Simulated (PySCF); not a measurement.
# CN (SMILES [C]#N) at UB3LYP/6-31G(d) (spherical functions)

Aim: the vertical ionisation energy of CN at UB3LYP/6-31G* (spherical functions), from 2 runs. The job is set up through a Python script.

Program for the calculation: PySCF 2.14.0.

3 further runs of the same task are left out: 3 set aside as unsound or not needed.

**What is known from experiment.**

**Q: What is the bond length?**
A: Reference works give 1.1718 Å for the gas-phase molecule in its ²Σ ground state [1, 2]. This is the equilibrium separation, derived from molecular spectroscopy [1].

**Q: Where does the C–N stretch lie?**
A: The compiled harmonic wavenumber of gaseous ¹²C¹⁴N is 2068.705 cm⁻¹ [1], the value to set beside a harmonic calculation. Anharmonicity lowers the observed fundamental by roughly 26 cm⁻¹. A gas-phase fundamental of 2046.16 cm⁻¹, quoted from earlier work [4], lies only 22.5 cm⁻¹ below the harmonic value and so appears about 4 cm⁻¹ too high. In solid argon, infrared spectra place the band at 2044.4 cm⁻¹ [3, 4], and that of ¹³CN at 2002.2 cm⁻¹ [4]. These are fundamentals of the trapped radical, which the matrix may shift slightly from the gas.

**Q: What is known of electronic excitation, ionisation and electron attachment?**
A: Laser-induced fluorescence in acetonitrile or methane/nitrogen plasmas excites the B ²Σ⁺ ← X ²Σ⁺ transition at 387 nm [7]; this is a pump wavelength, not a measured absorption maximum. The compiled first ionisation energy is 14 eV [11], a rounded value. For the electron affinity, reference works give 3.82 eV [5] and 3.862 eV [6]; the second agrees with the accepted value, while the first is older and slightly low.

**Q: How strong is the bond, and what is the enthalpy of formation?**
A: The compiled dissociation energy D₀ is 755.6 kJ/mol [10], roughly 10 kJ/mol above the value now accepted. Compiled enthalpies of formation of the gas are 423 ± 4 kJ/mol [8] and, at 0 K, 456 ± 12 kJ/mol [9]. Both are old values, lying on either side of the roughly 440 kJ/mol now accepted, and the difference between them is far too large to come from temperature. None of these three energies is suited to a fine test.

Sources

[1] a printed reference work, on spectroscopic constants of diatomic molecules
[2] a printed reference work, on bond properties of heteronuclear diatomic molecules
[3] "Cyanides, Isocyanides, and Hydrides of Zn, Cd and Hg from Metal Atom and HCN Reactions: Matrix Infrared Spectra and Electronic Structure Calculations" (2021, doi:10.1002/cphc.202100011)
[4] "(Noble Gas) n ‐NC+ Molecular Ions in Noble Gas Matrices: Matrix Infrared Spectra and Electronic Structure Calculations" (2021, doi:10.1002/chem.202103142)
[5] a printed reference work, on molecular dipole moments, polarizabilities and electron affinities
[6] a printed reference work, on electron affinities and ionization of atoms and molecules
[7] a printed reference work, on laser-induced fluorescence detection of plasma species
[8] a printed reference work, on thermochemical and electrochemical data tables
[9] a printed reference work, on standard thermodynamic properties of substances
[10] a printed reference work, on spatial-energy parameters and molecular dissociation energies
[11] a printed reference work, on molecular orbital description of homonuclear diatomic molecules

This is context; the session makes no direct comparison.

## (1) The structure to begin with

The species is CN (2 atoms), meant as a doublet with charge 0. As SMILES, `[C]#N`. Geometry: relaxed at PBE0-D4/def2-TZVP.

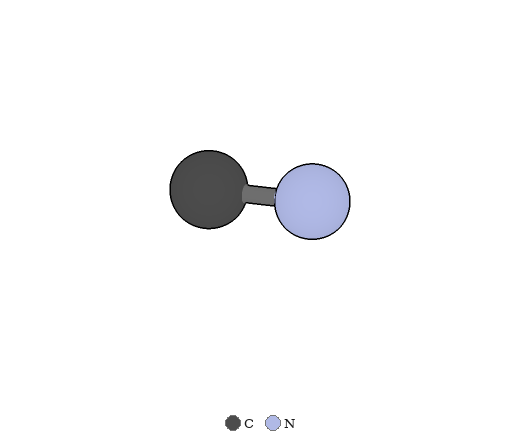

The structure, seen from a chosen angle (carbon dark grey, nitrogen light blue).

## (2) The energy at UB3LYP/6-31G(d) (spherical functions)

Contents of job.py:

```python
from pyscf import gto, dft

mol = gto.M(
    atom='''
C      0.495600    -0.160400     0.255200
N     -0.495600     0.160400    -0.255200
''',
    max_memory=1860,
    verbose=4,
    basis='6-31g*',
    spin=1,
    charge=0,
)

mf = dft.UKS(mol)
mf.xc = 'b3lyp'
mf.grids.level = 5
mf.conv_tol = 1e-10
mf.kernel()
if not mf.converged:
    mf = mf.newton().run(mf.mo_coeff, mf.mo_occ)

e_final = mf.e_tot
print('Final energy', e_final)
```

The run is started by

```sh
$ OMP_NUM_THREADS=1 python job.py
```

Standard output:

```text
PySCF version 2.14.0

[INPUT] num. atoms = 2
[INPUT] num. electrons = 13
[INPUT] charge = 0
[INPUT] spin (= nelec alpha-beta = 2S) = 1
[INPUT] symmetry False subgroup None
[INPUT] Mole.unit = angstrom
[INPUT] Symbol           X                Y                Z      unit          X                Y                Z       unit  Magmom
[INPUT]  1 C      0.495600000000  -0.160400000000   0.255200000000 AA    0.936548267334  -0.303112070380   0.482258106989 Bohr   0.0
[INPUT]  2 N     -0.495600000000   0.160400000000  -0.255200000000 AA   -0.936548267334   0.303112070380  -0.482258106989 Bohr   0.0

nuclear repulsion = 19.1577415813587
number of shells = 12
number of NR pGTOs = 54
number of NR cGTOs = 28
basis = 6-31g*
ecp = {}

******** <class 'pyscf.dft.uks.UKS'> ********
method = UKS
initial guess = minao
damping factor = 0
level_shift factor = 0
DIIS = <class 'pyscf.scf.diis.CDIIS'>
diis_start_cycle = 1
diis_space = 8
diis_damp = 0
SCF conv_tol = 1e-10
SCF conv_tol_grad = None
SCF max_cycles = 50
direct_scf = True
direct_scf_tol = 1e-13
number electrons alpha = 7  beta = 6
XC library pyscf.dft.libxc version 7.0.0
    S. Lehtola, C. Steigemann, M. J.T. Oliveira, and M. A.L. Marques.,  SoftwareX 7, 1–5 (2018)
XC functionals = b3lyp
    P. J. Stephens, F. J. Devlin, C. F. Chabalowski, and M. J. Frisch.,  J. Phys. Chem. 98, 11623 (1994)
radial grids:
    Treutler-Ahlrichs [JCP 102, 346 (1995); DOI:10.1063/1.469408] (M4) radial grids

becke partition: Becke, JCP 88, 2547 (1988); DOI:10.1063/1.454033
pruning grids: <function nwchem_prune>
grids dens level: 5
symmetrized grids: False
atomic radii adjust function: <function treutler_atomic_radii_adjust>
small_rho_cutoff = 0
Set gradient conv threshold to 1e-05
tot grids = 85096
init E= -92.8541485776576
[... the frontier-level lines of each cycle are left out ...]


cycle= 1 E= -92.6732605749236  delta_E= 0.181  |g|= 0.261  |ddm|= 1.24
cycle= 2 E= -92.2937664108516  delta_E= 0.379  |g|= 0.932  |ddm|= 0.754
cycle= 3 E= -92.707993558681  delta_E= -0.414  |g|= 0.0164  |ddm|= 0.574
cycle= 4 E= -92.7082679096101  delta_E= -0.000274  |g|= 0.00768  |ddm|= 0.0304
cycle= 5 E= -92.7083423903923  delta_E= -7.45e-05  |g|= 0.00521  |ddm|= 0.0137
cycle= 6 E= -92.7083905756707  delta_E= -4.82e-05  |g|= 0.00245  |ddm|= 0.0124
cycle= 7 E= -92.7084075465104  delta_E= -1.7e-05  |g|= 0.000594  |ddm|= 0.0116
cycle= 8 E= -92.708408104814  delta_E= -5.58e-07  |g|= 0.00023  |ddm|= 0.00127
cycle= 9 E= -92.7084082054284  delta_E= -1.01e-07  |g|= 2.51e-05  |ddm|= 0.000704
cycle= 10 E= -92.7084082063808  delta_E= -9.52e-10  |g|= 8.43e-06  |ddm|= 8.74e-05
cycle= 11 E= -92.7084082064191  delta_E= -3.83e-11  |g|= 2.43e-06  |ddm|= 1.64e-05
Extra cycle  E= -92.7084082063974  delta_E= 2.17e-11  |g|= 7.43e-06  |ddm|= 5.64e-06
converged SCF energy = -92.7084082063974  <S^2> = 0.75721043  2S+1 = 2.0071975
Final energy -92.7084082063974
```

Wall time 2.9 s (1 thread of Arm Neoverse V2, shared host); peak memory 0.2 GiB.

## (3) The singlet cation at the same level

Contents of mol.xyz:

```xyz
2

C      0.495600    -0.160400     0.255200
N     -0.495600     0.160400    -0.255200
```

Contents of run.py:

```python
from pyscf import gto, dft

mol = gto.M(
    atom='mol.xyz',
    basis='6-31g*',
    verbose=3,
    max_memory=1860,
    charge=1,
)

mf = dft.RKS(mol)
mf.xc = 'b3lyp'
mf.grids.level = 5
mf.conv_tol = 1e-10
mf.kernel()
if not mf.converged:
    mf = mf.newton().run(mf.mo_coeff, mf.mo_occ)

e_final = mf.e_tot
print(f'total energy: {e_final:.8f} hartree')
```

The run is started by

```sh
$ OMP_NUM_THREADS=1 python run.py
```

Standard output:

```text
converged SCF energy = -92.1559084996562
total energy: -92.15590850 hartree
```

Run time: 1.7 s. Hardware: 1 thread of Arm Neoverse V2, shared host; peak memory 0.19 GiB.

## (4) Outcome

Level: UB3LYP/6-31G* (spherical functions).

| quantity | value |
| --- | --- |
| doublet CN: total energy | -92.70841 Eh |
| doublet CN: dipole moment | 1.28 D |
| doublet CN: HOMO energy (highest over α and β) | -10.28 eV |
| doublet CN: LUMO energy (lowest over α and β) | -6.54 eV |
| doublet CN: ⟨S²⟩ | 0.757 |
| singlet cation: total energy | -92.15591 Eh |
| singlet cation: HOMO energy | -21.22 eV |
| singlet cation: LUMO energy | -18.92 eV |
| singlet cation: HOMO–LUMO gap | 2.30 eV |
| vertical ionisation energy (to the singlet cation) | 15.034 eV |

What this shows: The vertical ionisation energy comes to 15.03 eV (1451 kJ/mol). Only the singlet of the ionised species was computed; a triplet could lie lower.
